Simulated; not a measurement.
# Fe: relaxing cell and atoms and elastic constants, part 2 of 2

Aim: for Fe, 2 runs in a chain (relaxing cell and atoms and elastic constants).

DFT PBEsol, scalar-relativistic, plane waves, PAW.

## 3. Elastic constants

It takes the final geometry of step 2.

File input.yaml:

```yaml
crystal:
  lattice:
    - [-1.3935986731, 1.3935986731, 1.3935986731]
    - [1.3935986731, -1.3935986731, 1.3935986731]
    - [1.3935986731, 1.3935986731, -1.3935986731]
  atoms:
    - { symbol: Fe, position: [0.0, 0.0, 0.0], spin: 2.2 }
magnetization:
  spin_polarized: true
scf:
  occupations: { method: gaussian, width: 0.1 }
output:
  eigenvalues: true
  populations: true
kpoints:
  mp_grid: { grid: [64, 64, 64] }
hamiltonian:
  xc: pbesol
elastic:
  mode: relaxed_ion
  amplitude: 0.005
  stencil: two_point
```

Command:

```bash
$ dft run input.yaml --threads 8 --pin off --max-ram 24576MiB --backend cpu --events-out ev --progress --plain --runs-dir out
```

Standard output:

```text
Warning: RAYON_NUM_THREADS=8 ignored (pool sized by the plan → 8); use --threads N
Engine: dft, x86_64-unknown-linux-gnu
Pseudopotentials: kind: paw
Pseudopotential: Fe, paw, valence charge 16, recommended cutoff 420 eV (normal), Fe.paw
Functional definition: PBEsol
  exchange = pbesol_x
  correlation = pbesol_c
Crystal: 1 atoms, lattice volume = 10.826 Å³
Basis set: ecut = 420 eV, 201 PW (Γ), exchange–correlation on 36×36×36 points (8 copies of the dense FFT grid, shifted against one another)
Bands: 14, of which v1, the nominal top of the filled ones, is band 8 counted from 1 (7 counted from 0)
Symmetry: 48 space group operations
Space group: Im-3m (ITA 229), of the structure as read, at distance tolerance 2.2e-5 Å
Magnetic group: BNS 229.140 (UNI 1642), of the structure as read, at distance tolerance 2.2e-5 Å
k-points: 6273 of 262144
Non-local potential: Fe, projectors of the file, l = 0: 3, l = 1: 2, l = 2: 3, l = 3: 1
PAW form: soft (Blöchl's): semilocal exchange-correlation on the pseudo side does not see the compensation charge
PAW frozen core: Fe, regenerated for the run's functional, and the local potential with it (the file was generated under x = pbe(κ = 0.804, μ = 0.2195149727645171), c = pbe(β = 0.06672455060314922))
PAW one-centre angular grid: Fe, 590 points (default); XC on 64 Gauss nodes
Initial density: superposition of atomic densities (chi_scale 0.1, normalization cell)
Starting moments: Σ|m| = 2.2 μB on 1 of 1 site
Initial wavefunctions: pseudopotential atomic-orbital guess
Functional: x = pbesol(κ = 0.804, μ = 0.12345679012345678), c = pbesol(β = 0.046)
SCF 1 converged in 9 iterations: F = -4448.850201 eV  dr2 = 3.01e-9
a single point of the input's cell can leave the moments in the input for a lower state (scf.lower_state_search): this run first made a single point of its cell. This run's own SCFs start from the density of the state that the single point found, with the moments in the input. The single point stayed on the moments in the input.
Initial density: read from a saved state, or passed on in memory by an earlier SCF of this step, an earlier step, the calling program or the single point that the run made first
Stability of the state it starts from, as read at its close in the collinear treatment: not read negative (Ritz values of 1 − χ₀K, real part plus size of imaginary part, from 0.75 to 1.1, by its mixing steps under the symmetry group of the SCF that read it); its run was given moments
Starting moments: Σ|m| = 2.2 μB on 1 of 1 site; this step starts from the density that it was given
iter 1 solved again at ethr=1.44e-9 eV; its pass at ethr=3.10e-3 eV (dr2=2.31e-7 eV) is discarded
SCF iter   1: F=—  HF=-4448.850201 eV  |F-HF|=—  |Δ(HF+E_count)|=         —  Δρ=1.46e-6 (↑1.46e-6 ↓8.92e-7)  dr2=4.22e-10  dr2_m=1.22e-11  M=2.098 μB ∫|m|=2.182 μB  β_m=0.65  ethr=1.44e-9  ⟨swp⟩=3.3  Hψ=1399878  notcnv=0
preconditioner: auto → none  [metal: Δε(μ)=0.000 eV  Ē_g=15.517 eV  σ=0.100 eV  W_gap=0.00  n_scr=0 (ndim 8)  ℏωp=31.9 eV  f_vac=0.000  D(μ)=0.94/eV (n_scr^D=12)]
SCF iter   2: F=—  HF=-4448.850201 eV  |F-HF|=—  |Δ(HF+E_count)|=   1.71e-8  Δρ=1.54e-6 (↑1.54e-6 ↓3.70e-7)  dr2=1.50e-10  dr2_m=4.76e-11  M=2.098 μB ∫|m|=2.182 μB  β_m=0.35  ethr=2.64e-12  ⟨swp⟩=2.0  Hψ=276331  notcnv=0
SCF iter   3: F=—  HF=-4448.850201 eV  |F-HF|=—  |Δ(HF+E_count)|=  1.36e-10  Δρ=3.90e-7 (↑1.85e-7 ↓3.90e-7)  dr2=2.77e-11  dr2_m=1.73e-12  M=2.098 μB ∫|m|=2.182 μB  β_m=0.67  ethr=9.39e-13 (applied; sched 1.00e-12)  ⟨swp⟩=2.6  Hψ=261859  notcnv=0
SCF iter   4: F=—  HF=-4448.850201 eV  |F-HF|=—  |Δ(HF+E_count)|=  3.09e-10  Δρ=1.87e-7 (↑1.87e-7 ↓4.91e-8)  dr2=2.88e-12  dr2_m=6.64e-13  M=2.098 μB ∫|m|=2.182 μB  β_m=0.69  ethr=1.73e-13 (applied; sched 1.00e-12)  ⟨swp⟩=2.0  Hψ=274183  notcnv=0
SCF iter   5: F=—  HF=-4448.850201 eV  |F-HF|=—  |Δ(HF+E_count)|=  9.09e-13  Δρ=1.91e-8 (↑1.91e-8 ↓1.72e-8)  dr2=8.90e-15  dr2_m=2.69e-14  M=2.098 μB ∫|m|=2.182 μB  β_m=0.85  ethr=1.80e-14 (applied; sched 1.00e-12)  ⟨swp⟩=2.0  Hψ=224122  notcnv=0
SCF iter   6: F=—  HF=-4448.850201 eV  |F-HF|=—  |Δ(HF+E_count)|=    0.00e0  Δρ=1.29e-8 (↑1.29e-8 ↓5.72e-9)  dr2=1.21e-14  dr2_m=4.58e-15  M=2.098 μB ∫|m|=2.182 μB  β_m=0.92  ethr=6.25e-16 (applied; sched 1.00e-12)  ⟨swp⟩=2.2  Hψ=224058  notcnv=0
SCF iter   7: F=-4448.850201 eV  HF=-4448.850201 eV  |F-HF|=0.00e0  |Δ(HF+E_count)|=  9.09e-13  Δρ=2.80e-9 (↑2.80e-9 ↓1.56e-9)  dr2=1.13e-15  dr2_m=9.69e-17  M=2.098 μB ∫|m|=2.182 μB  ethr=1.00e-12  ⟨swp⟩=2.1  Hψ=511261  notcnv=0
SCF 2 converged in 7 iterations: F = -4448.850201 eV  dr2 = 1.13e-15
Crystal: 1 atoms, lattice volume = 10.772 Å³
Symmetry: 16 space group operations
k-points: 17713 of 262144
Initial density: handed on by an earlier stage of this run
Initial wavefunctions: those handed on with the density
iter 1 solved again at ethr=8.88e-7 eV; its pass at ethr=3.10e-3 eV (dr2=1.42e-4 eV) is discarded
SCF iter   1: F=—  HF=-4448.849940 eV  |F-HF|=—  |Δ(HF+E_count)|=         —  Δρ=1.40e-3 (↑1.40e-3 ↓4.71e-4)  dr2=1.41e-4  dr2_m=6.04e-5  M=2.092 μB ∫|m|=2.176 μB  β_m=0.30  ethr=8.88e-7  ⟨swp⟩=2.1  Hψ=3130277  notcnv=0  defer=14861
preconditioner: auto → none  [metal: Δε(μ)=0.000 eV  Ē_g=15.571 eV  σ=0.100 eV  W_gap=0.00  n_scr=0 (ndim 8)  ℏωp=32.0 eV  f_vac=0.000  D(μ)=0.93/eV (n_scr^D=12)]
[... 9 lines left out ...]
SCF 3 converged in 10 iterations: F = -4448.849930 eV  dr2 = 9.67e-15
Crystal: 1 atoms, lattice volume = 10.880 Å³
[... 2 lines left out ...]
preconditioner: auto → none  [metal: Δε(μ)=0.000 eV  Ē_g=15.462 eV  σ=0.100 eV  W_gap=0.00  n_scr=0 (ndim 8)  ℏωp=31.8 eV  f_vac=0.000  D(μ)=0.94/eV (n_scr^D=12)]
[... 7 lines left out ...]
SCF 4 converged in 8 iterations: F = -4448.849922 eV  dr2 = 1.99e-14
Symmetry: 8 space group operations
k-points: 34353 of 262144
[... 8 lines left out ...]
SCF iter   8: F=—  HF=-4448.850088 eV  |F-HF|=—  |Δ(HF+E_count)|=  1.82e-12  Δρ=2.26e-7 (↑2.26e-7 ↓5.73e-8)  dr2=2.85e-12  dr2_m=1.52e-12  M=2.098 μB ∫|m|=2.183 μB  β_m=0.96  ethr=1.04e-13 (applied; sched 1.00e-12)  ⟨swp⟩=1.7  Hψ=1024599  notcnv=0  defer=81913
SCF iter   9: F=-4448.850088 eV  HF=-4448.850088 eV  |F-HF|=1.82e-12  |Δ(HF+E_count)|=  2.73e-12  Δρ=2.12e-8 (↑2.12e-8 ↓1.20e-8)  dr2=2.81e-14  dr2_m=1.76e-14  M=2.098 μB ∫|m|=2.183 μB  ethr=1.00e-12  ⟨swp⟩=3.0  Hψ=3276282  notcnv=0
SCF 5 converged in 9 iterations: F = -4448.850088 eV  dr2 = 2.81e-14
iter 1 solved again at ethr=1.21e-10 eV; its pass at ethr=3.10e-3 eV (dr2=1.94e-8 eV) is discarded
SCF iter   1: F=—  HF=-4448.850088 eV  |F-HF|=—  |Δ(HF+E_count)|=         —  Δρ=2.70e-5 (↑2.70e-5 ↓1.46e-5)  dr2=1.75e-8  dr2_m=3.99e-8  M=2.098 μB ∫|m|=2.182 μB  β_m=0.30  ethr=1.21e-10  ⟨swp⟩=2.8  Hψ=6015641  notcnv=0  defer=22829
SCF iter   2: F=—  HF=-4448.850088 eV  |F-HF|=—  |Δ(HF+E_count)|=   2.35e-9  Δρ=1.56e-5 (↑1.38e-5 ↓1.56e-5)  dr2=1.08e-9  dr2_m=2.10e-8  M=2.098 μB ∫|m|=2.182 μB  β_m=0.47  ethr=1.09e-10  ⟨swp⟩=2.5  Hψ=1191225  notcnv=0  defer=22829
SCF iter   3: F=—  HF=-4448.850088 eV  |F-HF|=—  |Δ(HF+E_count)|=   8.71e-9  Δρ=1.72e-5 (↑1.72e-5 ↓6.22e-6)  dr2=1.10e-8  dr2_m=1.25e-8  M=2.098 μB ∫|m|=2.182 μB  β_m=0.53  ethr=6.77e-12  ⟨swp⟩=2.0  Hψ=1435360  notcnv=0  defer=22829
SCF iter   4: F=—  HF=-4448.850088 eV  |F-HF|=—  |Δ(HF+E_count)|=   1.03e-9  Δρ=1.70e-6 (↑1.70e-6 ↓1.67e-6)  dr2=1.01e-10  dr2_m=2.30e-10  M=2.098 μB ∫|m|=2.183 μB  β_m=0.67  ethr=6.77e-12  ⟨swp⟩=2.0  Hψ=1432358  notcnv=0  defer=22829
SCF iter   5: F=—  HF=-4448.850088 eV  |F-HF|=—  |Δ(HF+E_count)|=  1.89e-10  Δρ=4.75e-7 (↑3.51e-7 ↓4.75e-7)  dr2=4.87e-12  dr2_m=1.46e-11  M=2.098 μB ∫|m|=2.183 μB  β_m=0.80  ethr=6.33e-13 (applied; sched 1.00e-12)  ⟨swp⟩=2.5  Hψ=1300888  notcnv=0  defer=27851
SCF iter   6: F=—  HF=-4448.850088 eV  |F-HF|=—  |Δ(HF+E_count)|=  2.18e-11  Δρ=6.54e-8 (↑5.30e-8 ↓6.54e-8)  dr2=2.38e-13  dr2_m=2.53e-13  M=2.098 μB ∫|m|=2.183 μB  β_m=0.90  ethr=3.04e-14 (applied; sched 1.00e-12)  ⟨swp⟩=2.1  Hψ=1322981  notcnv=0  defer=84122
SCF iter   7: F=-4448.850088 eV  HF=-4448.850088 eV  |F-HF|=9.09e-13  |Δ(HF+E_count)|=  3.64e-12  Δρ=1.27e-8 (↑1.27e-8 ↓8.21e-9)  dr2=1.97e-14  dr2_m=3.68e-15  M=2.098 μB ∫|m|=2.183 μB  ethr=1.00e-12  ⟨swp⟩=3.9  Hψ=2697425  notcnv=0
SCF 6 converged in 7 iterations: F = -4448.850088 eV  dr2 = 1.97e-14
SCF converged after 7 iterations
Magnetization: 2.0977 μB (9.0489 up, 6.9511 down)
Absolute magnetization: 2.1825 μB (∫|ρ↑−ρ↓|, with the PAW one-centre terms)
Spin contamination: 0.0282 ħ² per cell (⟨S²⟩ above its minimum at these occupations)
Per-site moments (μB) at R_I (Å): [(2.124435473636794, 0.9956857792075307)]
Free energy (F): -4448.850201 eV
Harris-Foulkes:  -4448.850201 eV  (|F-HF|=0.00e0)
Internal energy: -4448.845511 eV  (E = F + TS)
E sigma→0 (E₀):  -4448.847856 eV
Entropy (-TS):   -0.004690 eV (-4.690 meV/atom)
Fermi energy:    19.545006 eV
--- Per-component energies (eV) ---
  E_band       = -196.434316
  E_kinetic    = 352.212128
  E_local      = -2004.120868  (includes V_loc(G=0)·N_el)
  E_nonlocal   = 218.980532
  E_hartree    = 842.751356
  E_xc         = -117.732548
  E_vxc        = -152.249752  (∫ρ·V_xc dr)
  E_paw        = -1334.515805  (= ΣΔE_a)
  E_vpaw       = -296.759854  (= ΣTr[D̂ρ^β])
  E_aug_tail   = 0.000786  (compensation charges beyond the density's cutoff)
  E_ewald      = -2406.600293
  E_core_change = 0.179202  (= ΣΔE_core)
  E_smearing   = -0.004690  (= −TS)
  E_closure    = 0.000000  (closes the sum)
  Σ components = -4448.850201   (vs F -4448.850201, Δ=0.00e0)
--- Forces (eV/Å), atoms counted from 1 ---
  atom   1  Fe    -0.00000000     0.00000000    -0.00000000
  max |Σ_I F_I| component: 8.42e-32 eV/Å
--- Stress (GPa, compression-positive) ---
       -0.018901       0.000000       0.000000
        0.000000      -0.018901       0.000000
       -0.000000       0.000000      -0.018901
  P = ⅓ Tr σ = -0.0189 GPa (-0.189 kbar)
--- Band table (eV; the first three rows and the last of 12546) ---
  k-point 0 ↑: bands = ["-68.3212", "-34.1987", "-34.1987", "-34.1987", "10.6061", "17.1028", "17.1028", "17.1028", "18.4736", "18.4736", "44.1764", "44.1764", "44.1764", "50.0284"]
  k-point 1 ↑: bands = ["-68.3210", "-34.2000", "-34.1991", "-34.1987", "10.6167", "17.0997", "17.1026", "17.1087", "18.4703", "18.4738", "44.1157", "44.1663", "44.1733", "49.9730"]
  k-point 2 ↑: bands = ["-68.3203", "-34.2036", "-34.2003", "-34.1988", "10.6485", "17.0904", "17.1020", "17.1265", "18.4605", "18.4745", "43.9382", "44.1347", "44.1639", "49.8261"]
  k-point 6272 ↓: bands = ["-65.6442", "-32.1266", "-32.1266", "-32.1266", "16.0514", "16.0514", "21.8577", "21.8577", "21.8577", "29.9382", "29.9382", "29.9382", "36.7543", "36.7543"]
--- Elastic constants: 2 strain directions × 2 members + reference (group order 48) ---
  dense FFT box of the reference and of every strained cell: 18×18×18
  strains applied: 11, 23; error gains: componentwise 1.00 (the most a stress slope's error grows in a printed constant), spectral 1.73 (1 for all six strains in a standard setting)
  C = ∂σ_k/∂η_j (tension-positive GPa; Voigt order 11 22 33 23 13 12):
       326.701    174.737    174.737     -0.000      0.000      0.000
       174.737    326.701    174.737     -0.000     -0.000      0.000
       174.737    174.737    326.701      0.000      0.000     -0.000
        -0.000      0.000      0.000    133.609     -0.000      0.000
        -0.000      0.000      0.000      0.000    133.609     -0.000
        -0.000      0.000     -0.000     -0.000     -0.000    133.609
  reference stress σ⁰ (GPa):      0.019      0.019      0.019     -0.000      0.000     -0.000
  C* (energy form; C + prestress term) asymmetry max|C*_kj − C*_jk| = 2.548e-16 GPa — a small one proves nothing (zero by symmetry where the batch's group is 432, −43m or m−3m); a large one is finite-difference/SCF noise where every solve meets its electron count
  moduli (Voigt/Reuss/Hill, GPa): K = 225.39/225.39/225.39   G = 110.56/102.51/106.53   E = 276.10   ν = 0.296
  mechanically stable: yes (min eigenvalue of sym C = 133.61 GPa)
  strain η (Voigt 11):  stress-route row diagonal C_11 = 326.70 GPa, energy-path curvature d²(F+E_count+ΔE)/dδ²/Ω₀ = 326.04 GPa
         δ    σ_11 (GPa)             F (eV)   n_scf  n_hpsi   n_pw
    -5.000e-3      -1.6463       -4448.8499300      10  10328628    236   relax 0 steps, max|allowed force component| 0.00e0 eV/Å
     5.000e-3       1.6207       -4448.8499221       8  8537831    236   relax 0 steps, max|allowed force component| 0.00e0 eV/Å
  strain η (Voigt 23):  stress-route row diagonal C_44 = 133.61 GPa, energy-path curvature d²(F+E_count+ΔE)/dδ²/Ω₀ = 133.58 GPa
         δ    σ_23 (GPa)             F (eV)   n_scf  n_hpsi   n_pw
    -5.000e-3      -0.6680       -4448.8500884       9  19573234    236   relax 0 steps, max|allowed force component| 0.00e0 eV/Å
     5.000e-3       0.6680       -4448.8500884       7  16451388    236   relax 0 steps, max|allowed force component| 0.00e0 eV/Å
--- Löwdin populations: 1 site ---
  site symbol       q [e]    m [muB]
     0     Fe     15.7824     2.1555
  spilling = 0.013603 (of n_electrons = 16.000000)
```

Wall time 28 min (8 threads of Intel Xeon at 2.50GHz (Skylake/Cascade Lake), shared host); peak memory 9.6 GiB.

What follows for a polycrystal (Hill averages; density 8.566 g/cm³):

| quantity | value |
| --- | --- |
| bulk modulus B | 225.4 GPa |
| shear modulus G | 106.5 GPa |
| B/G | 2.12 |
| universal anisotropy index | 0.39 |
| sound speeds v_l, v_t | 6550, 3527 m/s |
| Debye temperature Θ | 530 K |

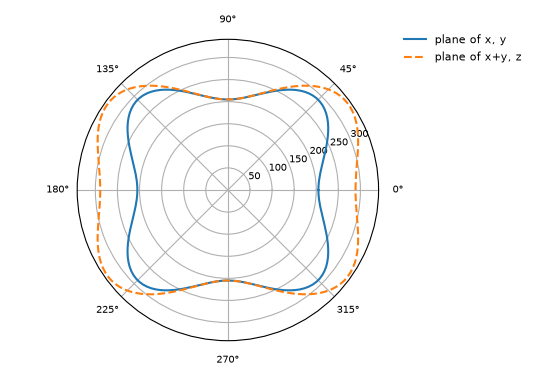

Young's modulus (GPa, as the radius) by direction in planes through the Cartesian axes; the angle runs from the first direction named to the second, and planes that repeat another are left out.

## 4. The runs side by side

What follows sums up all 2 parts.

```
step  volume (Å³/atom)  pressure (GPa)  energy (eV)  gap on the mesh (eV)  moment (μB/cell)  largest site moment (μB)     time
   2             10.83             0.0    -4448.848                  0.00              2.10                      2.12  9.4 min
```

```
                           quantity                                                                      value
relaxed cell, step 2 (conventional)  a = 2.787 Å, b = 2.787 Å, c = 2.787 Å, α = 90.00°, β = 90.00°, γ = 90.00°
        C11, C12, C44 (relaxed-ion)                                                          327, 175, 134 GPa
       B, G, E (Hill) (relaxed-ion)                                                          225, 107, 276 GPa
        Poisson ratio (relaxed-ion)                                                                       0.30
                  Debye temperature                                                                      530 K
```

It is stable against strain: the least eigenvalue of C is 134 GPa. B/G = 2.12 lies over 1.75, which by Pugh's rule of thumb suggests ductile behaviour; Young's modulus ranges from about 205 to 335 GPa with direction. Against the measured bulk modulus of Fe, 166.4 GPa (quoted in “Pressure Induced Densification and Compression in a Reprocessed Borosilicate Glass”, 2018, pmc:5793612), the calculated 225 GPa is off by +35.5 %. So large a miss can be the level of theory's own, or it may mean another phase, state or a wrong row. The run is for a static lattice at zero temperature. Measured lattice constant a of Fe: 2.866 Å (298 K; a printed reference work, textbook). This calculation gives 2.787 Å (-2.7 %). That is the cell relaxed with PBEsol, without thermal expansion or zero-point motion. Other magnetic orders or occupations could lie lower; they were not searched in full.
